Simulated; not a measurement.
# A point defect in ZnS: Cu interstitial, part 2 of 4

A defect calculation: Cu interstitial in ZnS, supercell of 32 sites, in the charges +1, 0.

DFT PBE, scalar-relativistic, plane waves, PAW.

## Step 6: The perfect supercell

Contents of input.yaml:

```yaml
crystal:
  lattice:
    - [7.6923103694, -1.0e-10, 0.0]
    - [-3.8461551847, 6.6617361938, 0.0]
    - [0.0, 0.0, 12.5886853824]
  atoms:
    - { symbol: Zn, position: [0.3333333333, 0.1666666667, 0.7500383536] }
    - { symbol: Zn, position: [0.3333333333, 0.6666666667, 0.7500383536] }
    - { symbol: Zn, position: [0.8333333333, 0.1666666667, 0.7500383536] }
    - { symbol: Zn, position: [0.8333333333, 0.6666666667, 0.7500383536] }
    - { symbol: Zn, position: [0.1666666667, 0.3333333333, 0.2500383536] }
    - { symbol: Zn, position: [0.1666666667, 0.8333333333, 0.2500383536] }
    - { symbol: Zn, position: [0.6666666667, 0.3333333333, 0.2500383536] }
    - { symbol: Zn, position: [0.6666666667, 0.8333333333, 0.2500383536] }
    - { symbol: Zn, position: [0.5, 0.0, 0.5000855081] }
    - { symbol: Zn, position: [0.5, 0.5, 0.5000855081] }
    - { symbol: Zn, position: [0.0, 0.0, 0.5000855081] }
    - { symbol: Zn, position: [0.0, 0.5, 0.5000855081] }
    - { symbol: Zn, position: [0.5, 0.5, 8.55081e-05] }
    - { symbol: Zn, position: [0.5, 0.0, 8.55081e-05] }
    - { symbol: Zn, position: [0.0, 0.5, 8.55081e-05] }
    - { symbol: Zn, position: [0.0, 0.0, 8.55081e-05] }
    - { symbol: S, position: [0.3333333333, 0.1666666667, 0.9376114934] }
    - { symbol: S, position: [0.3333333333, 0.6666666667, 0.9376114934] }
    - { symbol: S, position: [0.8333333333, 0.1666666667, 0.9376114934] }
    - { symbol: S, position: [0.8333333333, 0.6666666667, 0.9376114934] }
    - { symbol: S, position: [0.1666666667, 0.3333333333, 0.4376114934] }
    - { symbol: S, position: [0.1666666667, 0.8333333333, 0.4376114934] }
    - { symbol: S, position: [0.6666666667, 0.3333333333, 0.4376114934] }
    - { symbol: S, position: [0.6666666667, 0.8333333333, 0.4376114934] }
    - { symbol: S, position: [0.0, 0.0, 0.6872636449] }
    - { symbol: S, position: [0.0, 0.5, 0.6872636449] }
    - { symbol: S, position: [0.5, 0.0, 0.6872636449] }
    - { symbol: S, position: [0.5, 0.5, 0.6872636449] }
    - { symbol: S, position: [0.5, 0.5, 0.1872636449] }
    - { symbol: S, position: [0.5, 0.0, 0.1872636449] }
    - { symbol: S, position: [0.0, 0.5, 0.1872636449] }
    - { symbol: S, position: [0.0, 0.0, 0.1872636449] }
basis:
  ecutwfc: 420
  xc_grid: 2
kpoints:
  mp_grid: { grid: [2, 2, 2], shift: [0.0, 0.0, 0.0] }
hamiltonian:
  xc: pbe
scf:
  occupations: { method: gaussian, width: 0.01 }
output:
  forces: true
  stress: true
  eigenvalues: true
  write_density: true
  write_potential: true
  elf: true
  volumetric_format: npy
```

Command:

```console
$ dft run input.yaml --threads 4 --pin off --max-ram 10240MiB --backend cpu --events-out ev --progress --plain --runs-dir out
```

What it wrote (excerpt; [...] marks lines left out):

```text
Warning: RAYON_NUM_THREADS=4 ignored (pool sized by the plan → 4); use --threads N
[...]
Pseudopotentials: kind: paw
Pseudopotential: Zn, paw, valence charge 12, recommended cutoff 420 eV (normal), Zn.paw
Pseudopotential: S, paw, valence charge 6, recommended cutoff 420 eV (normal), S.paw
Functional definition: PBE
[...]
Crystal: 32 atoms, lattice volume = 645.096 Å³
[...]
  atom   4  Zn    -0.00000000    -0.00000000     0.01414048
  atom   5  Zn     0.00000000     0.00000000     0.01414048
  atom   6  Zn    -0.00000000     0.00000000     0.01414048
  atom   7  Zn     0.00000000     0.00000000     0.01414048
  atom   8  Zn     0.00000000     0.00000000     0.01414048
[...]
--- Stress (GPa, compression-positive) ---
        0.329540       0.000000       0.000000
        0.000000       0.329540       0.000000
       -0.000000       0.000000      -0.070197
  P = ⅓ Tr σ = 0.1963 GPa (1.963 kbar)
--- Band table (eV) ---
[...]
```

Wall time 13 s (4 threads of Intel Xeon Platinum 8259CL at 2.50GHz (Skylake/Cascade Lake), shared host); peak memory 2.4 GiB.

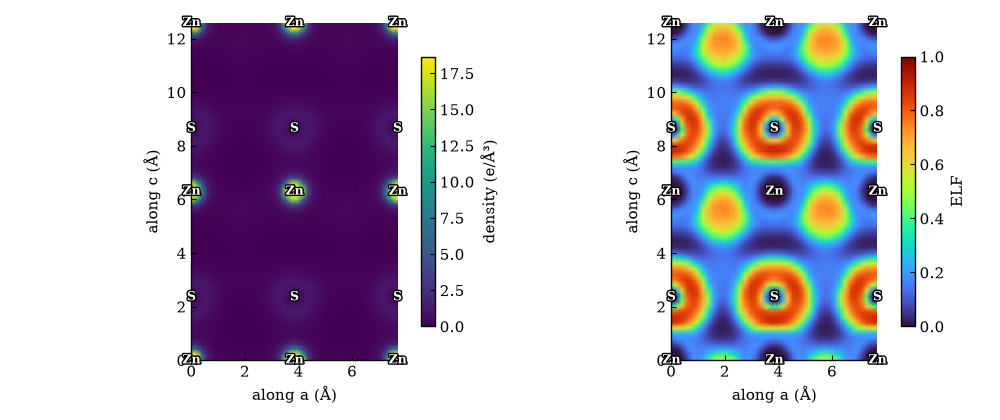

Density (left) and ELF (right) in a lattice plane of the grid's cell (edges 7.69 and 12.59 Å, at 0.000 of the third edge), which holds Zn and S. Only atoms in the plane are labelled; the density scale stops at 18.66 e/Å³. Both are smooth fields of the valence electrons: close to the nuclei they are not physical.

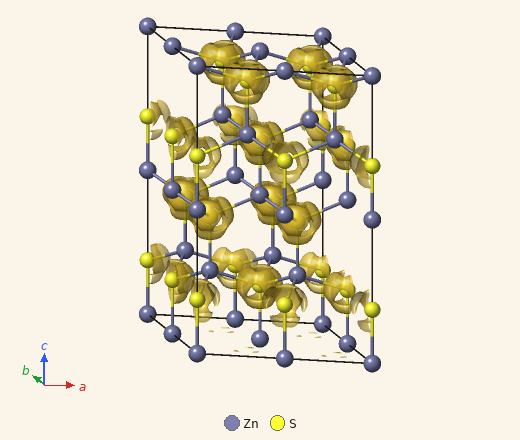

Surface of ELF = 0.83, drawn in one cell.

Outside the cores ELF peaks at 0.90 on the S–Zn line, 0.8 Å from S; 0.89 in the shell around S, 0.7 Å from S.

The supercell's rows, in vectors of the relaxed cell: 2 0 0; 0 2 0; 0 0 1.

## Step 7: The defect cell

The extra atom is put at (0.125, 0.312, 0.615) of the supercell, the middle of a void of radius 2.26 Å. The other atoms start on their ideal sites. Its neighbours are 1 S at 2.25 Å, 2 S at 2.28 Å, 2 Zn at 2.55 Å, 1 Zn at 2.58 Å, 1 S at 2.66 Å.

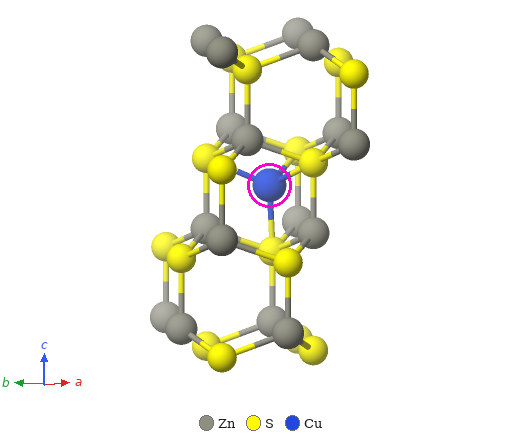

The defect cell at the start, seen from a free direction (zinc grey, sulfur yellow, copper blue). The defect atom is ringed. Each atom of the cell is drawn once, in a box centred on the defect.

## Step 8: Relaxing the defect, charge 0

Edit input.yaml of step 6 so:

```diff
@@ -38,2 +38,17 @@
     - { symbol: S, position: [0.0, 0.0, 0.1872636449] }
+    - { symbol: Cu, position: [0.125, 0.3125, 0.6153846154], spin: 2.0 }
+  host:
+    lattice:
+      - [3.8461551847, 0.0, 0.0]
+      - [-1.9230775923, 3.3308680969, 0.0]
+      - [0.0, 0.0, 12.5886853824]
+    atoms:
+      - { symbol: Zn, position: [0.6666666667, 0.3333333333, 0.7500383536] }
+      - { symbol: Zn, position: [0.3333333333, 0.6666666667, 0.2500383536] }
+      - { symbol: Zn, position: [0.0, 0.0, 0.5000855081] }
+      - { symbol: Zn, position: [0.0, 0.0, 8.55081e-05] }
+      - { symbol: S, position: [0.6666666667, 0.3333333333, 0.9376114934] }
+      - { symbol: S, position: [0.3333333333, 0.6666666667, 0.4376114934] }
+      - { symbol: S, position: [0.0, 0.0, 0.6872636449] }
+      - { symbol: S, position: [0.0, 0.0, 0.1872636449] }
 basis:
@@ -49,4 +64,8 @@
   forces: true
-  stress: true
+  stress: false
   eigenvalues: true
+  populations: true
+  charged_corrections:
+    defect_position: [0.125, 0.3125, 0.61538462]
+    epsilon: [[9.1888, 0.0, 0.0], [0.0, 9.1888, 0.0], [0.0, 0.0, 9.4861]]
   write_density: true
@@ -55 +74,7 @@
   volumetric_format: npy
+magnetization:
+  spin_polarized: true
+relax:
+  adjacent_minimum: "off"
+  f_tol: 0.025
+  max_steps: 45
```

Command:

```console
$ dft run input.yaml --threads 4 --pin off --max-ram 10240MiB --backend cpu --events-out ev --progress --plain --runs-dir out
```

What it wrote (excerpt; [...] marks lines left out):

```text
Warning: RAYON_NUM_THREADS=4 ignored (pool sized by the plan → 4); use --threads N
[...]
Pseudopotentials: kind: paw
Pseudopotential: Zn, paw, valence charge 12, recommended cutoff 420 eV (normal), Zn.paw
Pseudopotential: S, paw, valence charge 6, recommended cutoff 420 eV (normal), S.paw
Pseudopotential: Cu, paw, valence charge 19, recommended cutoff 420 eV (normal), Cu.paw
Functional definition: PBE
[...]
Crystal: 33 atoms, lattice volume = 645.096 Å³
[...]
WARN: the starting moments were not kept: the SCF closed with an absolute magnetisation of 1.0e-4 μB, where they sum to 2 μB in size (1 site). That is at most 0.1 of that sum. Measured as dr2_m measures the in/out step, that magnetisation stands 1.4e-9 eV from none, at or under the [...]
relax step   1: F+E_penalty+E_count = -74185.58575191 eV  Δ(F+E_penalty+E_count) = +0.000e0 eV  max|allowed force component| = 7.268e-1 eV/Å  Δτ_max = 0.0000 Å  (14 SCF iters, dr2 threshold 1.56e-5 eV, accepted)
[...]
Starting moments: Σ|m| = 2 μB on 1 of 33 sites; this step starts from the density that it was given
[...]
spin=Collinear: Resta preconditioning applied to the charge; magnetization (m = ρ↑ − ρ↓) channel mixes plain (no charge-response kernel on spin).
[...]
SCF iter   7: F=-74185.755636 eV  HF=-74185.755634 eV  |F-HF|=1.55e-6  |Δ(HF+E_count)|=   2.09e-6  Δρ=1.37e-5 (↑1.37e-5 ↓1.34e-5)  dr2=5.04e-6  dr2_m=6.26e-8  M=-0.000 μB ∫|m|=0.000 μB  ethr=1.08e-8  ⟨swp⟩=15.5  Hψ=22365  notcnv=0
```

## Step 9: The log goes on: Cu interstitial, charge +0, atoms relaxed at the host's cell

Output, continued (excerpt; [...] marks lines left out):

```text
[...]
relax step   2: F+E_penalty+E_count = -74185.75563554 eV  Δ(F+E_penalty+E_count) = -1.699e-1 eV  max|allowed force component| = 3.739e-1 eV/Å  Δτ_max = 0.0553 Å  (7 SCF iters, dr2 threshold 3.30e-5 eV, accepted)
[...]
relax step   4: F+E_penalty+E_count = -74185.85052385 eV  Δ(F+E_penalty+E_count) = -2.304e-2 eV  max|allowed force component| = 3.800e-2 eV/Å  Δτ_max = 0.2000 Å  (9 SCF iters, dr2 threshold 2.97e-6 eV, accepted)
[...]
  atom   2  Zn     0.00174287    -0.00141464    -0.00297538
  atom   3  Zn    -0.00022286    -0.00012867    -0.00541307
  atom   4  Zn    -0.00099151    -0.00057245    -0.00253557
  atom   5  Zn     0.00120938     0.00069824     0.00559033
  atom   6  Zn    -0.00162456    -0.00093794    -0.00285694
  atom   7  Zn    -0.00215499     0.00187802    -0.00028008
  atom   8  Zn     0.00054892    -0.00280528    -0.00028008
[...]
--- Band table (eV; the first three rows and the last of 12) ---
```

## Step 10: The output, continued: Cu interstitial, charge +0, atoms relaxed at the host's cell

The log, continued:

```text
[... 4 lines left out ...]
--- Relaxed structure (5 steps of the walk, 5 accepted, 0 SCFs on fresh bases) ---
  F+E_penalty+E_count = -74185.85331569 eV   max|allowed force component| = 1.984e-2 eV/Å
  atoms:
    - { symbol: Zn, position: [0.33384462673285437, 0.16335218783324043, 0.7532811809267056] }
    - { symbol: Zn, position: [0.33384462673285437, 0.670492438899614, 0.7532811809267056] }
    - { symbol: Zn, position: [0.827517936521652, 0.16375896826082598, 0.7533737841149843] }
    - { symbol: Zn, position: [0.8311822378742935, 0.6655911189371467, 0.7579028148653355] }
    - { symbol: Zn, position: [0.1654732831105023, 0.33273664155525123, 0.2416866621570159] }
    - { symbol: Zn, position: [0.1669219824878763, 0.8334609912439381, 0.24861130462851755] }
    - { symbol: Zn, position: [0.664952350124313, 0.3315025124033262, 0.24849794048433524] }
    - { symbol: Zn, position: [0.6649523501243129, 0.8334498377209868, 0.24849794048433524] }
    - { symbol: Zn, position: [0.49930221760332655, -0.0003488911983367032, 0.5004803778482292] }
    - { symbol: Zn, position: [0.5067936998701299, 0.503396849935065, 0.49591857829337777] }
    - { symbol: Zn, position: [-0.004669647413155136, -0.008060889604113544, 0.4957847205188798] }
    - { symbol: Zn, position: [-0.004669647413155176, 0.5033912421909584, 0.4957847205188798] }
    - { symbol: Zn, position: [0.4972785539184869, 0.4986392769592435, 0.0010518036938031215] }
    - { symbol: Zn, position: [0.49890796127405984, -0.0005460193629700302, 0.000346732899936732] }
    - { symbol: Zn, position: [-0.0006264659165232944, 0.4988475062977406, 0.001031661749236299] }
    - { symbol: Zn, position: [-0.0006264659165233187, 0.0005260277857360833, 0.0010316617492362988] }
    - { symbol: S, position: [0.3319698422543879, 0.16601486033870003, 0.9382615954972899] }
    - { symbol: S, position: [0.33196984225438797, 0.665954981915688, 0.9382615954972899] }
    - { symbol: S, position: [0.8323845413050657, 0.16619227065253284, 0.938308531324186] }
    - { symbol: S, position: [0.8318145309433681, 0.665907265471684, 0.9425744514827225] }
    - { symbol: S, position: [0.1659747345932491, 0.3329873672966246, 0.43336622153118987] }
    - { symbol: S, position: [0.1681460971305876, 0.8340730485652939, 0.43626863121359705] }
    - { symbol: S, position: [0.664696620606841, 0.3306601088110013, 0.43618570844791943] }
    - { symbol: S, position: [0.664696620606841, 0.8340365117958397, 0.43618570844791943] }
    - { symbol: S, position: [-0.0035070470620603283, -0.00483427798747582, 0.6872389537224401] }
    - { symbol: S, position: [-0.0035070470620603422, 0.5013272309254155, 0.68723895372244] }
    - { symbol: S, position: [0.49868684599820234, -0.0006565770008988606, 0.6871399525213107] }
    - { symbol: S, position: [0.5016596569306921, 0.5008298284653461, 0.6871939311685104] }
    - { symbol: S, position: [0.5001309050595568, 0.5000654525297783, 0.18698969303317747] }
    - { symbol: S, position: [0.49891992392714646, -0.0005400380364267741, 0.1863658590591106] }
    - { symbol: S, position: [-0.0017559611102410666, 0.5001366650263003, 0.18701069488084898] }
    - { symbol: S, position: [-0.001755961110241015, -0.0018926261365413003, 0.18701069488084898] }
    - { symbol: Cu, position: [0.16409625501897065, 0.33204812750948537, 0.6232123731096839] }
--- Löwdin populations: 33 sites ---
  site symbol       q [e]    m [muB]
     0     Zn     10.7357     0.0000
     1     Zn     10.7357     0.0000
     2     Zn     10.7359    -0.0000
     3     Zn     10.8262    -0.0000
     4     Zn     10.7473     0.0000
     5     Zn     10.7431     0.0000
     6     Zn     10.7430     0.0000
     7     Zn     10.7430     0.0000
     8     Zn     10.7447    -0.0000
     9     Zn     10.7455    -0.0000
    10     Zn     10.7456    -0.0000
    11     Zn     10.7456    -0.0000
    12     Zn     10.7358     0.0000
    13     Zn     10.7412     0.0000
    14     Zn     10.7358     0.0000
    15     Zn     10.7358     0.0000
    16      S      7.0824    -0.0000
    17      S      7.0824    -0.0000
    18      S      7.0823     0.0000
    19      S      7.0885     0.0000
    20      S      7.0524     0.0000
    21      S      7.0763     0.0000
    22      S      7.0764    -0.0000
    23      S      7.0764    -0.0000
    24      S      7.0451     0.0000
    25      S      7.0451     0.0000
    26      S      7.0746     0.0000
    27      S      7.0460    -0.0000
    28      S      7.0824     0.0000
    29      S      7.0852     0.0000
    30      S      7.0824     0.0000
    31      S      7.0824     0.0000
    32     Cu     18.6162    -0.0000
  spilling = 0.010695 (of n_electrons = 307.000000)
```

Run time: 3.4 min. Hardware: 4 threads of Intel Xeon Platinum 8259CL at 2.50GHz (Skylake/Cascade Lake), shared host; peak memory 3.4 GiB.

Step by step:

```
step  energy from step 1 (eV/cell)  largest force component (eV/Å)
   1                        0.0000                          0.7268
   2                       -0.1699                          0.3739
   3                       -0.2417                          0.1427
   4                       -0.2648                          0.0380
   5                       -0.2676                          0.0198
```

Step 1 is the start.

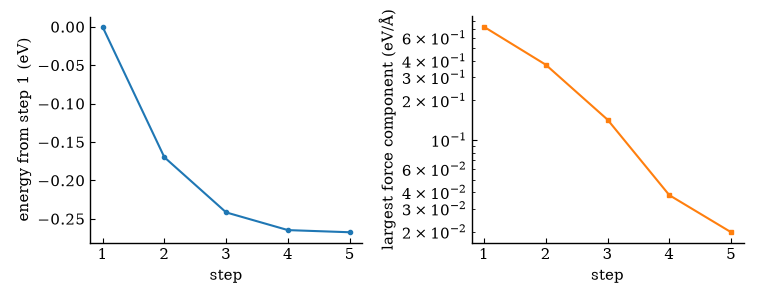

Energy and largest force along the relaxation.

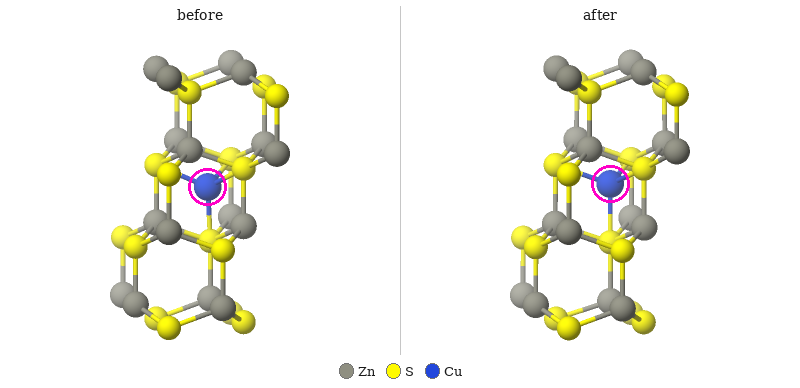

Before and after, at one scale. Each atom of the cell is drawn once, at one copy chosen for all pictures, so bonds across the cell's faces may be missing.

The atom that moved most is Cu33, by 0.28 Å.

The maps below use the cell's axes, with the origin moved to put the defect at the centre.

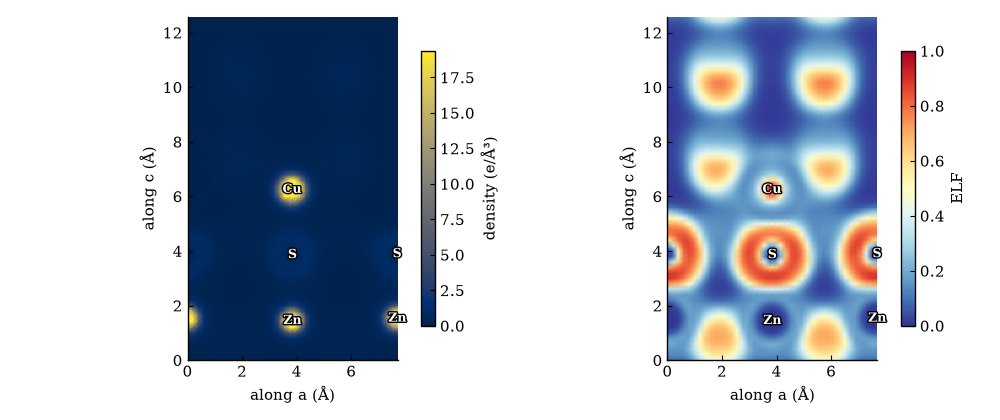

Density (left) and ELF (right) in a lattice plane of the grid's cell (edges 7.69 and 12.59 Å, at 0.510 of the third edge), which holds Zn and S and Cu. Only atoms in the plane are labelled; the density scale stops at 19.37 e/Å³. Both are smooth fields of the valence electrons: close to the nuclei they are not physical.

Outside the cores ELF peaks at 0.90 on the S–Zn line, 0.8 Å from S; 0.89 in the shell around S, 0.7 Å from S.

## Step 11: Charge 0, second spin start

From the relaxed positions the run starts again with a total moment of 3 μB; the lower of the two states is kept.

Contents of input.yaml:

```yaml
crystal:
  lattice:
    - [7.6923103694, -1.0e-10, 0.0]
    - [-3.8461551847, 6.6617361938, 0.0]
    - [0.0, 0.0, 12.5886853824]
  atoms:
    - { symbol: Zn, position: [0.3338446267, 0.1633521878, 0.7532811809] }
    - { symbol: Zn, position: [0.3338446267, 0.6704924389, 0.7532811809] }
    - { symbol: Zn, position: [0.8275179365, 0.1637589683, 0.7533737841] }
    - { symbol: Zn, position: [0.8311822379, 0.6655911189, 0.7579028149] }
    - { symbol: Zn, position: [0.1654732831, 0.3327366416, 0.2416866622] }
    - { symbol: Zn, position: [0.1669219825, 0.8334609912, 0.2486113046] }
    - { symbol: Zn, position: [0.6649523501, 0.3315025124, 0.2484979405] }
    - { symbol: Zn, position: [0.6649523501, 0.8334498377, 0.2484979405] }
    - { symbol: Zn, position: [0.4993022176, -0.0003488912, 0.5004803778] }
    - { symbol: Zn, position: [0.5067936999, 0.5033968499, 0.4959185783] }
    - { symbol: Zn, position: [-0.0046696474, -0.0080608896, 0.4957847205] }
    - { symbol: Zn, position: [-0.0046696474, 0.5033912422, 0.4957847205] }
    - { symbol: Zn, position: [0.4972785539, 0.498639277, 0.0010518037] }
    - { symbol: Zn, position: [0.4989079613, -0.0005460194, 0.0003467329] }
    - { symbol: Zn, position: [-0.0006264659, 0.4988475063, 0.0010316617] }
    - { symbol: Zn, position: [-0.0006264659, 0.0005260278, 0.0010316617] }
    - { symbol: S, position: [0.3319698423, 0.1660148603, 0.9382615955] }
    - { symbol: S, position: [0.3319698423, 0.6659549819, 0.9382615955] }
    - { symbol: S, position: [0.8323845413, 0.1661922707, 0.9383085313] }
    - { symbol: S, position: [0.8318145309, 0.6659072655, 0.9425744515] }
    - { symbol: S, position: [0.1659747346, 0.3329873673, 0.4333662215] }
    - { symbol: S, position: [0.1681460971, 0.8340730486, 0.4362686312] }
    - { symbol: S, position: [0.6646966206, 0.3306601088, 0.4361857084] }
    - { symbol: S, position: [0.6646966206, 0.8340365118, 0.4361857084] }
    - { symbol: S, position: [-0.0035070471, -0.004834278, 0.6872389537] }
    - { symbol: S, position: [-0.0035070471, 0.5013272309, 0.6872389537] }
    - { symbol: S, position: [0.498686846, -0.000656577, 0.6871399525] }
    - { symbol: S, position: [0.5016596569, 0.5008298285, 0.6871939312] }
    - { symbol: S, position: [0.5001309051, 0.5000654525, 0.186989693] }
    - { symbol: S, position: [0.4989199239, -0.000540038, 0.1863658591] }
    - { symbol: S, position: [-0.0017559611, 0.500136665, 0.1870106949] }
    - { symbol: S, position: [-0.0017559611, -0.0018926261, 0.1870106949] }
    - { symbol: Cu, position: [0.164096255, 0.3320481275, 0.6232123731], spin: 3.0 }
  host:
    lattice:
      - [3.8461551847, 0.0, 0.0]
      - [-1.9230775923, 3.3308680969, 0.0]
      - [0.0, 0.0, 12.5886853824]
    atoms:
      - { symbol: Zn, position: [0.6666666667, 0.3333333333, 0.7500383536] }
      - { symbol: Zn, position: [0.3333333333, 0.6666666667, 0.2500383536] }
      - { symbol: Zn, position: [0.0, 0.0, 0.5000855081] }
      - { symbol: Zn, position: [0.0, 0.0, 8.55081e-05] }
      - { symbol: S, position: [0.6666666667, 0.3333333333, 0.9376114934] }
      - { symbol: S, position: [0.3333333333, 0.6666666667, 0.4376114934] }
      - { symbol: S, position: [0.0, 0.0, 0.6872636449] }
      - { symbol: S, position: [0.0, 0.0, 0.1872636449] }
basis:
  ecutwfc: 420
  xc_grid: 2
kpoints:
  mp_grid: { grid: [2, 2, 2], shift: [0.0, 0.0, 0.0] }
hamiltonian:
  xc: pbe
scf:
  occupations: { method: gaussian, width: 0.01 }
output:
  forces: true
  stress: false
  eigenvalues: true
  populations: true
  charged_corrections:
    defect_position: [0.125, 0.3125, 0.61538462]
    epsilon: [[9.1888, 0.0, 0.0], [0.0, 9.1888, 0.0], [0.0, 0.0, 9.4861]]
magnetization:
  spin_polarized: true
relax:
  adjacent_minimum: "off"
  f_tol: 0.025
  max_steps: 45
```

Command:

```console
$ dft run input.yaml --threads 4 --pin off --max-ram 10240MiB --backend cpu --events-out ev --progress --plain --runs-dir out
```

What it wrote (excerpt; [...] marks lines left out):

```text
Warning: RAYON_NUM_THREADS=4 ignored (pool sized by the plan → 4); use --threads N
[...]
Pseudopotentials: kind: paw
Pseudopotential: Zn, paw, valence charge 12, recommended cutoff 420 eV (normal), Zn.paw
Pseudopotential: S, paw, valence charge 6, recommended cutoff 420 eV (normal), S.paw
Pseudopotential: Cu, paw, valence charge 19, recommended cutoff 420 eV (normal), Cu.paw
Functional definition: PBE
[...]
Crystal: 33 atoms, lattice volume = 645.096 Å³
[...]
WARN: the starting moments were not kept: the SCF closed with an absolute magnetisation of 1.4e-4 μB, where they sum to 3 μB in size (1 site). That is at most 0.1 of that sum. Measured as dr2_m measures the in/out step, that magnetisation stands 1.2e-9 eV from none, at or under the [...]
Free energy (F): -74185.853316 eV
[...]
E sigma→0 (E₀):  -74185.853316 eV
Entropy (-TS):   -0.000000 eV (-0.000 meV/atom)
Fermi energy:    8.837332 eV
[...]
--- Forces (eV/Å), atoms counted from 1 ---
  atom   1  Zn    -0.00034197     0.00221985    -0.00298015
  atom   2  Zn     0.00175146    -0.00140608    -0.00298015
  atom   3  Zn    -0.00023108    -0.00013341    -0.00542935
  atom   4  Zn    -0.00099301    -0.00057331    -0.00254986
  atom   5  Zn     0.00120908     0.00069806     0.00559842
  atom   6  Zn    -0.00162149    -0.00093617    -0.00284623
  atom   7  Zn    -0.00215015     0.00187598    -0.00026368
  atom   8  Zn     0.00054957    -0.00280007    -0.00026368
[...]
```

(Part 2 of 4 ends here.)
